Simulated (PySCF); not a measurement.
# One shape, several levels: C3H4 (allene)

We compute a comparison of 6 runs (HF/def2-SVP, B3LYP/6-31G*, SVWN5/def2-SVPD, B3LYP/cc-pVTZ, MP2/6-31G, MP2/def2-SVP) of C3H4 (allene). Input form: a Python script.

The calculation is run with PySCF 2.14.0.

**What is known from experiment.**

**Q: What is the geometry of the gas-phase molecule?**
A: Electron diffraction combined with infrared data gives equilibrium lengths of 1.3082 ± 0.001 Å for C=C and 1.076 ± 0.003 Å for C–H, with an equilibrium H–C–H angle of 118.2 ± 0.5° [2]. The thermally averaged r_g lengths at room temperature are 1.3129 ± 0.0009 Å and 1.102 ± 0.002 Å [2]. An optimised structure belongs beside the equilibrium set, since vibrational averaging lengthens C–H by 0.026 Å. The zero-point average angle, 118.3 ± 0.3° [2], agrees with the equilibrium one.

**Q: How much energy removes one electron?**
A: A reference work gives an adiabatic ionisation energy of 9.65 eV [4], slightly below the usual value of roughly 9.7 eV.

**Q: What is known of double ionisation?**
A: Electron-pair coincidence spectra of an effusive gas beam, taken with 40.8 and 100 eV photons, place the vertical energy of the first band at about 28.5 eV [3]. With the help of calculations, a substructure at 27.7 eV is assigned to the lowest triplet state of the dication, one at 28.6 eV to the lowest singlet and one at 29.5 eV to the second singlet [3]. Earlier charge-exchange experiments, quoted in the same paper, gave 28.2 ± 0.3 eV for the expected triplet ground state [3]. That agrees with the band as a whole but lies 0.5 eV above the substructure assigned to the triplet.

**Q: Where does triple ionisation begin?**
A: With 100 eV photons, the valence signal rises without structure from a possible onset near 50 eV, uncertain by almost 2 eV [3]. This is a threshold estimate, not a vertical energy.

**Q: Which thermochemical values are available?**
A: Reference works give a formation enthalpy of 191.3 kJ/mol for the ideal gas at 298 K [1] and a gas-phase proton affinity of 186.3 kcal/mol [5]. The latter belongs to an older scale, and later evaluations are about 1 kcal/mol lower.

Sources

[1] a printed reference work, on hydrocarbon photochemistry in outer planet atmospheres
[2] a printed reference work, on gas-phase structures of small organic molecules
[3] "Single photon double and triple ionisation of allene" (2021, arXiv:2108.12671)
[4] a printed reference work, on ionization energies and electron affinities of organic molecules
[5] a printed reference work, on ion-molecule reactions and isomeric ion reactivity

This is context; the session makes no direct comparison.

## 1. The system as given

C3H4: 7 atoms, total charge 0, spin state singlet. As SMILES, `C=C=C`. The coordinates come from a PBE0-D4/def2-TZVP relaxation.

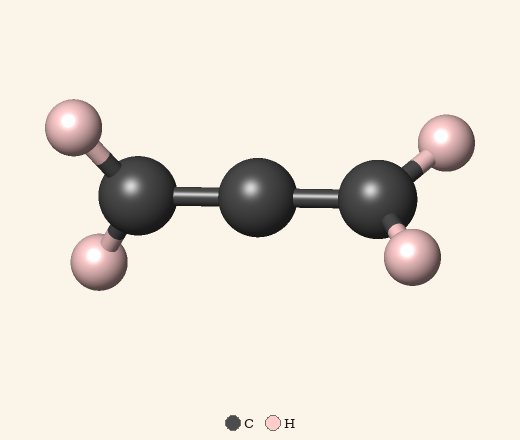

The structure, seen from a chosen angle (carbon dark grey, hydrogen pink).

## 2. Energy and gradient at HF/def2-SVP (run 1)

calc.py

```python
import pyscf.grad
from pyscf import gto

mol = gto.M(
    atom=[
    ('C', (-1.043070, 0.330920, -0.700490)),
    ('C', (-0.000000, -0.000000, 0.000000)),
    ('C', (1.043060, -0.330920, 0.700500)),
    ('H', (-1.944480, -0.272700, -0.684250)),
    ('H', (-1.042610, 1.220370, -1.321810)),
    ('H', (1.814830, -0.972860, 0.288850)),
    ('H', (1.172270, 0.025170, 1.717200)),
],
    spin=0,
    verbose=4,
    basis='def2-svp',
    max_memory=1860,
)

mf = mol.RHF()
mf.conv_tol = 1e-10
mf.kernel()
if not mf.converged:
    mf = mf.newton().run(mf.mo_coeff, mf.mo_occ)

etot = mf.e_tot
print(f'total energy: {etot:.8f} hartree')
grad = mf.Gradients().kernel()
mf.analyze()
```

Launch:

```
$ OMP_NUM_THREADS=1 python calc.py
```

Output:

```text
PySCF version 2.14.0

[... 86 lines left out ...]
MO #2   energy= -11.2413101754692  occ= 2
[... 11 lines left out ...]
MO #14  energy= 0.209740989475681  occ= 0
[... 11 lines left out ...]
MO #26  energy= 0.835957258803221  occ= 0
[... 11 lines left out ...]
MO #38  energy= 1.72700646217286   occ= 0
[... 11 lines left out ...]
MO #50  energy= 2.38564062930489   occ= 0
[... 11 lines left out ...]
MO #62  energy= 3.73325112993908   occ= 0
[... 72 lines left out ...]
Dipole moment(X, Y, Z, Debye):  0.00001, -0.00001, -0.00001
```

Wall time 1.6 s (1 thread of Arm Neoverse V2, shared host); peak memory 0.13 GiB.

## 3. Energy and forces at B3LYP/6-31G(d) (Cartesian functions) (run 2)

job.py

```python
from pyscf import gto, dft

system = gto.M(
    atom='''
C       -1.043070       0.330920      -0.700490
C        0.000000       0.000000       0.000000
C        1.043060      -0.330920       0.700500
H       -1.944480      -0.272700      -0.684250
H       -1.042610       1.220370      -1.321810
H        1.814830      -0.972860       0.288850
H        1.172270       0.025170       1.717200
''',
    cart=True,
    basis='6-31g*',
    max_memory=1860,
    verbose=4,
)

ks = dft.RKS(system, xc='b3lyp')
ks.grids.level = 5
ks.conv_tol = 1e-10
ks.kernel()
if not ks.converged:
    ks = ks.newton().run(ks.mo_coeff, ks.mo_occ)

etot = ks.e_tot
print(f'total energy: {etot:.8f} hartree')
grad = ks.nuc_grad_method().kernel()
dip = ks.dip_moment()
pop, q = ks.mulliken_pop()
```

Launch:

```
$ OMP_NUM_THREADS=1 python job.py
```

Output:

```text
PySCF version 2.14.0

[... 72 lines left out ...]
converged SCF energy = -116.657454763783
total energy: -116.65745476 hartree
[... 14 lines left out ...]
Dipole moment(X, Y, Z, Debye):  0.00001, -0.00001, -0.00001
[... 61 lines left out ...]
charge of    6H =      0.16719
```

It took 7.8 s on 1 thread of Arm Neoverse V2, shared host; peak memory 0.55 GiB.

Runs 3 to 5 aren't shown in full; the table further down has their settings and results.

## 4. Energy and gradient at MP2/def2-SVP (run 6)

calc.py

```python
# C=C=C
from pyscf import gto, mp

system = gto.M(
    atom='''
C     -1.043070     0.330920    -0.700490
C      0.000000     0.000000     0.000000
C      1.043060    -0.330920     0.700500
H     -1.944480    -0.272700    -0.684250
H     -1.042610     1.220370    -1.321810
H      1.814830    -0.972860     0.288850
H      1.172270     0.025170     1.717200
''',
    charge=0,
    max_memory=1860,
    verbose=4,
    basis='def2-svp',
)

calc0 = system.RHF()
calc0.conv_tol = 1e-10
calc0.kernel()
if not calc0.converged:
    calc0 = calc0.newton().run(calc0.mo_coeff, calc0.mo_occ)

pt = mp.MP2(calc0, frozen=3).run()
e_tot = pt.e_tot
print('E(%s) = %.9f' % ('MP2', e_tot))
grad = pt.nuc_grad_method().kernel()
dip = calc0.dip_moment()
pop, q = calc0.mulliken_pop()
```

Launch:

```
$ OMP_NUM_THREADS=1 python calc.py
```

Output:

```text
PySCF version 2.14.0

[... 61 lines left out ...]
converged SCF energy = -115.778305283912
[... 19 lines left out ...]
Dipole moment(X, Y, Z, Debye):  0.00001, -0.00001, -0.00001
[... 70 lines left out ...]
charge of    6H =      0.08521
```

Wall time 2.5 s (1 thread of Arm Neoverse V2, shared host); peak memory 0.24 GiB.

## 5. The series

| run | level | Cartesian functions | integration grid | energy (Eh) | dipole moment (D) of the reference | HOMO energy (eV) | LUMO energy (eV) | wall time |
| --- | --- | --- | --- | --- | --- | --- | --- | --- |
| 1 | HF/def2-SVP | no | – | -115.778305 | 0.00 | -10.31 | 4.52 | 1.6 s |
| 2 | B3LYP/6-31G* (Cartesian functions) | yes | 5 | -116.657455 | 0.00 | -7.17 | 0.63 | 7.8 s |
| 3 | SVWN5/def2-SVPD | no | 5 | -115.472405 | 0.00 | -6.72 | -0.90 | 11 s |
| 4 | B3LYP/cc-pVTZ | no | 5 | -116.706600 | 0.00 | -7.47 | 0.14 | 41 s |
| 5 | MP2/6-31G | no | – | -116.081950 | 0.00 | -10.14 | 4.83 | 1.4 s |
| 6 | MP2/def2-SVP | no | – | -116.168941 | 0.00 | -10.31 | 4.52 | 2.5 s |

## 6. Results

| quantity | value |
| --- | --- |
| run 6: total energy | -116.16894 Eh |
| run 6: dipole moment (Hartree–Fock density) | 0.00 D |
| run 6: HOMO energy (Hartree–Fock orbitals) | -10.31 eV |
| run 6: LUMO energy (Hartree–Fock orbitals) | 4.52 eV |
| run 6: HOMO–LUMO gap (Hartree–Fock orbitals) | 14.84 eV |
| run 6: correlation energy (3 core orbitals frozen) | -390.6 mEh |
| run 6: largest force on an atom | 0.916 eV/Å |

**Reading.** Over runs 1, 2, 3, 4 the HOMO–LUMO gap runs from 5.82 eV (SVWN5/def2-SVPD) to 14.84 eV (HF/def2-SVP). The two ends differ in method and basis. Totals of different functionals can't be ranked against each other. All runs together took 65 s, the longest 41 s.
